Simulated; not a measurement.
# SO3 (sulfur trioxide): levels of theory compared

We compute a comparison of 6 runs (HF/STO-3G, B3LYP/STO-3G, BLYP/STO-3G, UB3LYP/STO-3G, wB97X/STO-3G, UMP2/STO-3G) of SO3 (sulfur trioxide). 

The calculation is run with an electronic-structure code.

32 further runs of the same task are left out: 12 that didn't finish, 20 set aside as unsound or not needed.

**What is known from experiment.**

Sulfur trioxide, SO₃, free molecule

The free SO₃ molecule is planar with D₃h symmetry, its three equivalent S–O bonds having strong multiple-bond character and a length of 1.4198 Å from infrared spectroscopy, a compiled value [8]. Removing one oxygen atom to leave SO₂ takes 342.7 kJ/mol in a reference compilation [7]. A static well depth exceeds the zero-kelvin dissociation energy by roughly 14 kJ/mol, the zero-point energy lost when the bond breaks.

For formation of the gas from the elements, reference works give enthalpies of −94.6 kcal/mol at 298.16 K [1], −94.39 kcal/mol at 298.15 K [2] and −395.4 kJ/mol [3]; these agree to within about 1 kJ/mol. The compiled standard molar entropy of the gas is 256.65 J/(mol K) at 298.15 K [4].

The electrons are firmly held, with a compiled first ionisation energy of 12.82 eV [6]. The oxygen atoms are only weakly basic: the compiled proton affinity is 588.3 kJ/mol [5], well below that of water.

The asymmetric stretch ν₃ is represented by an infrared band at 1396 cm⁻¹, assigned to SO₃ in an SO₂-containing mixed ice irradiated with soft X-rays at 50 K [9]. The same table also lists the band for unirradiated ice at 90 K [9], which makes its assignment to an irradiation product uncertain. It belongs in any case to a molecule in ice, and is a poor reference for the free molecule.

Sources

[1] a printed reference work, on thermodynamic properties and molecular dipole moments tables
[2] a printed reference work, on heats and free energies of formation of compounds
[3] a printed reference work, on standard thermodynamic properties of inorganic and organic substances
[4] a printed reference work, on thermochemical data of inorganic oxides and sulfates
[5] a printed reference work, on gas-phase proton affinities of small molecules
[6] a printed reference work, on ionisation energies of gas-phase atoms and small molecules
[7] a printed reference work, on melting points, boiling points and bond dissociation energies
[8] a printed reference work, on gas-phase molecular structures of inorganic molecules
[9] "The effect of broadband soft X-rays in SO2-containing ices: Implication on the photochemistry of ices towards young stellar objects" (2015, arXiv:1509.00237)

The runs below aren't set against these values.

## (1) The system as given

SO3: 4 atoms, total charge 0, spin state singlet. SMILES: `O=S(=O)=O`. The S2–O1 distance was set to 2.129 Å, away from the relaxed value.

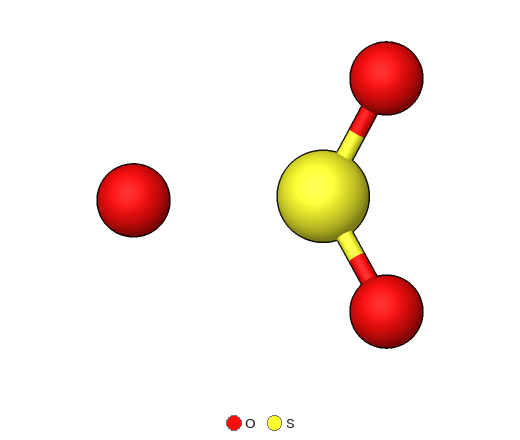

The structure, seen from a chosen angle (oxygen red, sulfur yellow).

## (2) The energy at HF/STO-3G (run 1)

job.yaml reads:

```yaml
crystal:
  periodic: [false, false, false]
  atoms:
    - {symbol: O, position_ang: [-1.682357, -1.026898, 0.805099]}
    - {symbol: S, position_ang: [0.000010, -0.000030, -0.000040]}
    - {symbol: O, position_ang: [1.308940, -0.327680, 0.440460]}
    - {symbol: O, position_ang: [-0.187380, 1.012320, -0.977150]}
basis:
  gaussian:
    orbitals: STO-3G
hamiltonian:
  xc: hf
accuracy: high
```

On the command line:

```console
dft run job.yaml --threads 1 --pin off --max-ram 3480MiB --events-out events.jsonl --progress --plain --runs-dir runs
```

The log of the run:

```text
Warning: RAYON_NUM_THREADS=1 ignored (pool sized by the plan → 1); use --threads N
Functional definition: HF
  name "HF"
  exchange = exact_x
  correlation = 0
447 factors; integrals over basis functions are off by at most 2.9e-8 eV
mean field evaluation 1: about -16697.1569 eV, gradient 5.6e1 eV
mean field evaluation 2: about -16697.2474 eV, gradient 5.7e1 eV
mean field evaluation 4: about -16700.7849 eV, gradient 5.2e1 eV
mean field evaluation 8: about -16715.0704 eV, gradient 3.3e-1 eV
mean field evaluation 16: about -16715.0487 eV, gradient 2.8e-8 eV
mean field evaluation 32: about -16680.3124 eV, gradient 4.2e1 eV
mean field evaluation 64: about -16703.6582 eV, gradient 7.5e0 eV
mean field -16715.04865285 eV, -614.2667081253 hartree, gradient 3.0e-8 eV, S^2 0.000000; 0 other end points of the search recorded, 0 dependent functions left out
reference -16715.04865285 eV, -614.2667081253 hartree; 20, 20 occupied and 4, 4 virtual orbitals, 447 factors
Total energy: -16715.04865285 eV, -614.2667081253 hartree
```

It took 0.2 s on 1 thread of Arm Neoverse V1, shared host.

## (3) The energy at B3LYP/STO-3G (run 2)

input.yaml reads:

```yaml
basis:
  gaussian:
    orbitals: STO-3G
crystal:
  periodic: [false, false, false]
  atoms:
    - {symbol: O, position_ang: [-1.682357, -1.026898, 0.805099]}
    - {symbol: S, position_ang: [0.000010, -0.000030, -0.000040]}
    - {symbol: O, position_ang: [1.308940, -0.327680, 0.440460]}
    - {symbol: O, position_ang: [-0.187380, 1.012320, -0.977150]}
hamiltonian:
  xc: {name: B3LYP}
accuracy: high
```

On the command line:

```console
dft run input.yaml --threads 1 --pin off --max-ram 3480MiB --events-out events.jsonl --progress --plain --runs-dir runs
```

The log of the run:

```text
Warning: RAYON_NUM_THREADS=1 ignored (pool sized by the plan → 1); use --threads N
Functional definition: B3LYP
  name "B3LYP"
  parameter a0 = 0.2
  parameter ax = 0.72
  parameter ac = 0.81
  exchange = (1 - a0 - ax)*slater_x + ax*b88_x + a0*exact_x
  correlation = (1 - ac)*vwn_rpa_c + ac*lyp_c
447 factors; integrals over basis functions are off by at most 2.9e-8 eV
mean field evaluation 1: about -16742.2167 eV, gradient 6.3e1 eV
mean field evaluation 2: about -16552.7944 eV, gradient 8.0e1 eV
mean field evaluation 4: about -16736.8156 eV, gradient 6.2e1 eV
mean field evaluation 8: about -16758.9847 eV, gradient 1.5e-1 eV
mean field -16758.98490519 eV, -615.8813356176 hartree, gradient 2.6e-8 eV, S^2 0.000000; 0 other end points of the search recorded, 0 dependent functions left out
reference -16758.98492483 eV, -615.8813363394 hartree; 20, 20 occupied and 4, 4 virtual orbitals, 447 factors
Total energy: -16758.98492483 eV, -615.8813363394 hartree
```

Run time: 1.5 s. Hardware: 1 thread of Arm Neoverse V1, shared host; peak memory 0.097 GiB.

Runs 3 to 5 aren't shown in full; the table further down has their settings and results.

## (4) The energy at UMP2/STO-3G (run 6)

molecule.yaml reads:

```yaml
crystal:
  periodic: [false, false, false]
  atoms:
    - symbol: O
      position_ang: [-1.682357, -1.026898, 0.805099]
    - symbol: S
      position_ang: [0.000010, -0.000030, -0.000040]
    - symbol: O
      position_ang: [1.308940, -0.327680, 0.440460]
    - symbol: O
      position_ang: [-0.187380, 1.012320, -0.977150]
basis:
  gaussian: {orbitals: STO-3G}
magnetization: {spin_polarized: true, initial_magnetization: 0}
correlation: {method: mp2, frozen_orbitals: {O: 1, S: 5}}
accuracy: high
```

On the command line:

```console
dft run molecule.yaml --threads 1 --pin off --max-ram 3480MiB --events-out events.jsonl --progress --plain --runs-dir runs
```

The log of the run, shortened:

```text
Warning: RAYON_NUM_THREADS=1 ignored (pool sized by the plan → 1); use --threads N
[... 2 set-up lines as earlier in the session ...]
[...]
447 factors; integrals over basis functions are off by at most 2.9e-8 eV
[...]
mean field -16718.52376349 eV, -614.3944160857 hartree, gradient 2.0e-8 eV, S^2 1.997393; 17 other end points of the search recorded, 0 dependent functions left out
8 core orbitals not correlated: weight in the atoms' cores, before any rotation towards them, 1.000 or more for the frozen orbitals, at most 0.000 for the correlated occupied ones
reference -16718.52376349 eV, -614.3944160857 hartree; 12, 12 occupied and 4, 4 virtual orbitals, 447 factors
second order -1.54304767 eV of doubles, -0.00000000 eV of singles
Total energy: -16720.06681115 eV, -614.4511220415 hartree
```

It took 2.8 s on 1 thread of Arm Neoverse V1, shared host.

## (5) All runs side by side

```csv
run,level,frozen core orbitals,energy (Eh),wall time
1,HF/STO-3G,–,-614.266708,0.2 s
2,B3LYP/STO-3G,–,-615.881336,1.5 s
3,BLYP/STO-3G,–,-615.834546,1.6 s
4,UB3LYP/STO-3G,–,-615.908288,9 s
5,wB97X/STO-3G,–,-615.842616,6.6 s
6,UMP2/STO-3G,8,-614.451122,2.8 s
```

## (6) Results

| quantity | value |
| --- | --- |
| run 6: total energy | -614.45112 Eh |
| run 6: correlation energy (8 core orbitals frozen) | -56.7 mEh |
| run 6: ⟨S²⟩ of the reference determinant | 1.997 |

Totals of different functionals can't be ranked against each other. In runs 1, 2, 3, 4, 5, 6 the basis is minimal, so the values are rough. Spin contamination of the reference: run 6 ⟨S²⟩ = 2.00, run 4 ⟨S²⟩ = 0.85. Where it is this large, the reference is a mixture of spin states, and values that rest on it are in doubt. All runs together took 22 s, the longest 9 s.
